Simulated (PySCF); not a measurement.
**singlet [HO2]+ at 6 levels**

Wanted: a comparison of 6 runs (B3LYP/6-31G*, B2PLYP/def2-TZVPPD, BHLYP/def2-TZVPPD, BLYP/def2-TZVPPD, M06-L/def2-TZVPPD, r2SCAN/def2-TZVPPD) of singlet [HO2]+. The job is set up through a Python script.

The calculation is run with PySCF 2.14.0.

4 further runs of the same task are left out: 4 set aside as unsound or not needed.

**Experimental background.**

Laser magnetic resonance on the gaseous radical gives the rotational constants. An early determination, taken from a reference work, has A = 20.358 ± 0.003 cm⁻¹, B = 1.1179 ± 0.0008 cm⁻¹ and C = 1.0567 ± 0.0005 cm⁻¹ [3].

Matrix-isolation spectroscopy gives the vibrational fundamentals. A reference work lists the O–H stretch at 3414 cm⁻¹, the bend at 1389 cm⁻¹ and the O–O stretch at 1101 cm⁻¹ [8]. Infrared spectra of carbon-doped solid argon at 10 K, irradiated with vacuum-ultraviolet light, show a band at 1388.5 cm⁻¹ that is assigned to HOO and labelled ν₁ [7]. Its position is that of the bend, usually numbered ν₂. The O–H stretch needs the most care in a comparison: a harmonic calculation on the free molecule should lie higher by roughly 250 cm⁻¹, mostly through anharmonicity, with a matrix shift of some 20 cm⁻¹ included.

Electron spectroscopy of the gas gives a vertical ionisation energy of 11.5 eV for the outermost valence shell [1]. Another reference work gives a first ionisation energy of 11.35 ± 0.01 eV [2]. The lower figure is what would be expected of an adiabatic threshold, so the two need not conflict.

Thermochemical compilations give the enthalpy of formation of the gas from the elements. One evaluation has 15.2 kJ/mol at 0 K and 12.3 kJ/mol at 298 K [4]. An older 298 K value of 13.8 ± 3.3 kJ/mol [6] agrees with the latter within its uncertainty, whereas another old value, 22.2 ± 8 kJ/mol [5], is too high. Zero-point motion raises the 0 K enthalpy by roughly 15 kJ/mol over a purely electronic reaction energy, because the radical holds more zero-point energy than the H₂ and O₂ from which it is formed.

Sources

[1] a printed reference work, on molecular photoionization in astrophysics and aeronomy
[2] a printed reference work, on ionisation energies of gas-phase atoms and small molecules
[3] a printed reference work, on laser magnetic resonance spectra of gaseous free radicals
[4] a printed reference work, on gas-phase enthalpies of formation of atmospheric species
[5] a printed reference work, on heats of formation of free radicals
[6] a printed reference work, on standard thermodynamic properties of minerals and gases
[7] "Laboratory experiments on the low temperature formation of carbonaceous grains in the ISM" (2017, arXiv:1710.08445)
[8] a printed reference work, on vibrational frequencies of small inorganic molecules

This is context; the session makes no direct comparison.

## (1) Starting point

[HO2]+: 3 atoms, total charge +1, spin state singlet. SMILES of the parent species: `[O]O`. The coordinates come from a PBE0-D4/def2-TZVP relaxation. That shape belongs to the parent species and isn't relaxed for this state.

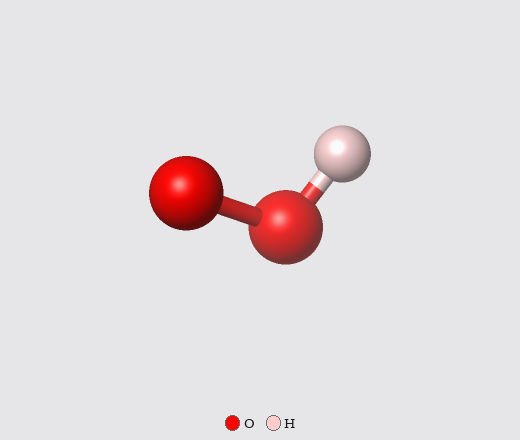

The structure, seen from a chosen angle (oxygen red, hydrogen pink).

## (2) A single-point energy at B3LYP/6-31G(d) (spherical functions) (run 1)

File input.py:

```python
from pyscf import gto, dft

system = gto.Mole()
system.atom = '''
O     -0.355150     0.941950    -0.088650
O     -0.244540    -0.359400    -0.172440
H      0.599690    -0.582550     0.261090
'''
system.verbose = 3
system.spin = 0
system.charge = 1
system.max_memory = 1860
system.basis = '6-31g*'
system.build()

mf = dft.RKS(system, xc='b3lyp')
mf.grids.level = 5
mf.conv_tol = 1e-10
mf.kernel()
if not mf.converged:
    mf = mf.newton().run(mf.mo_coeff, mf.mo_occ)

e_final = mf.e_tot
print('Final energy', e_final)
```

Command:

```
$ OMP_NUM_THREADS=1 python input.py
```

What it wrote:

```text
converged SCF energy = -150.446627390116
Final energy -150.44662739011565
```

Run time: 4.2 s. Hardware: 1 thread of Arm Neoverse N1, shared host; peak memory 0.2 GiB.

## (3) The energy at B2PLYP/def2-TZVPPD (run 2)

File run.py:

```python
from pyscf import gto, dft, mp

mol = gto.Mole()
mol.atom = '''
O     -0.671136     1.780028    -0.167524
O     -0.462114    -0.679168    -0.325864
H      1.133250    -1.100860     0.493389
'''
mol.charge = 1
mol.basis = 'def2-tzvppd'
mol.unit = 'bohr'
mol.spin = 0
mol.max_memory = 1860
mol.verbose = 3
mol.build()

mf = dft.RKS(mol)
mf.xc = '0.53*HF + 0.47*B88, 0.73*LYP'
mf.conv_tol = 1e-10
mf.grids.level = 5
mf.kernel()
if not mf.converged:
    mf = mf.newton().run(mf.mo_coeff, mf.mo_occ)

pt = mp.MP2(mf, frozen=2).run()
e_tot = mf.e_tot + 0.27 * pt.e_corr
print('PT2 part  %.8f' % (0.27 * pt.e_corr))
print('E = %.10f Eh' % e_tot)
```

Command:

```
$ OMP_NUM_THREADS=1 python run.py
```

What it wrote:

```text
converged SCF energy = -150.270740788014
E(RMP2) = -150.895615345737  E_corr = -0.62487455772244
E(SCS-RMP2) = -150.884148146089  E_corr = -0.613407358074824
PT2 part  -0.16871613
E = -150.4394569186 Eh
```

Run time: 14 s. Hardware: 1 thread of Arm Neoverse N1, shared host; peak memory 0.46 GiB.

Runs 3 to 4 aren't shown in full; the table further down has their settings and results.

## (4) The energy at M06-L/def2-TZVPPD (run 5)

File input.py:

```python
from pyscf import gto, dft

mol = gto.M(
    atom=[
    ('O', (-0.355150, 0.941950, -0.088650)),
    ('O', (-0.244540, -0.359400, -0.172440)),
    ('H', (0.599690, -0.582550, 0.261090)),
],
    charge=1,
    verbose=3,
    basis='def2-tzvppd',
    max_memory=1860,
)

mf = dft.RKS(mol)
mf.xc = 'm06-l'
mf.grids.level = 5
mf.conv_tol = 1e-10
mf.kernel()
if not mf.converged:
    mf = mf.newton().run(mf.mo_coeff, mf.mo_occ)

e_tot = mf.e_tot
print('E = %.10f Eh' % e_tot)
```

Command:

```
$ OMP_NUM_THREADS=1 python input.py
```

What it wrote:

```text
converged SCF energy = -150.506753209782
E = -150.5067532098 Eh
```

Wall time 26 s (1 thread of Arm Neoverse N1, shared host); peak memory 0.53 GiB.

## (5) A single-point energy at r2SCAN/def2-TZVPPD (run 6)

File input.py:

```python
from pyscf import gto, dft

molecule = gto.M(
    atom='''
O     -0.671136     1.780028    -0.167524
O     -0.462114    -0.679168    -0.325864
H      1.133250    -1.100860     0.493389
''',
    unit='bohr',
    charge=1,
    spin=0,
    verbose=3,
    basis='def2-tzvppd',
    max_memory=1860,
)

calc0 = dft.RKS(molecule)
calc0.xc = 'r2scan'
calc0.grids.level = 5
calc0.conv_tol = 1e-10
calc0.kernel()
if not calc0.converged:
    calc0 = calc0.newton().run(calc0.mo_coeff, calc0.mo_occ)

e_tot = calc0.e_tot
print(f'total energy: {e_tot:.8f} hartree')
```

Command:

```
$ OMP_NUM_THREADS=1 python input.py
```

What it wrote:

```text
converged SCF energy = -150.451486184464
total energy: -150.45148618 hartree
```

It took 23 s on 1 thread of Arm Neoverse N1, shared host; peak memory 0.53 GiB.

## (6) The series

```csv
run,level,frozen core orbitals,energy (Eh),HOMO energy (eV),LUMO energy (eV),HOMO–LUMO gap (eV),wall time
1,B3LYP/6-31G* (spherical functions),–,-150.446627,-19.49,-16.42,3.07,4.2 s
2,B2PLYP/def2-TZVPPD,2,-150.439457,-22.12,-14.05,8.08,14 s
3,BHLYP/def2-TZVPPD,–,-150.430555,-22.11,-14.49,7.62,13 s
4,BLYP/def2-TZVPPD,–,-150.528703,-17.49,-17.35,0.15,13 s
5,M06-L/def2-TZVPPD,–,-150.506753,-17.77,-17.12,0.65,26 s
6,r2SCAN/def2-TZVPPD,–,-150.451486,-17.99,-17.34,0.65,23 s
```

## (7) Results

| quantity | value |
| --- | --- |
| run 6: total energy | -150.45149 Eh |
| run 6: HOMO energy | -17.99 eV |
| run 6: LUMO energy | -17.34 eV |
| run 6: HOMO–LUMO gap | 0.65 eV |

What this shows: The HOMO–LUMO gap runs from 0.15 eV (BLYP/def2-TZVPPD) to 8.08 eV (B2PLYP/def2-TZVPPD). A double hybrid's value is that of its SCF part. Totals of different functionals can't be ranked against each other. All runs together took 93 s, the longest 26 s.
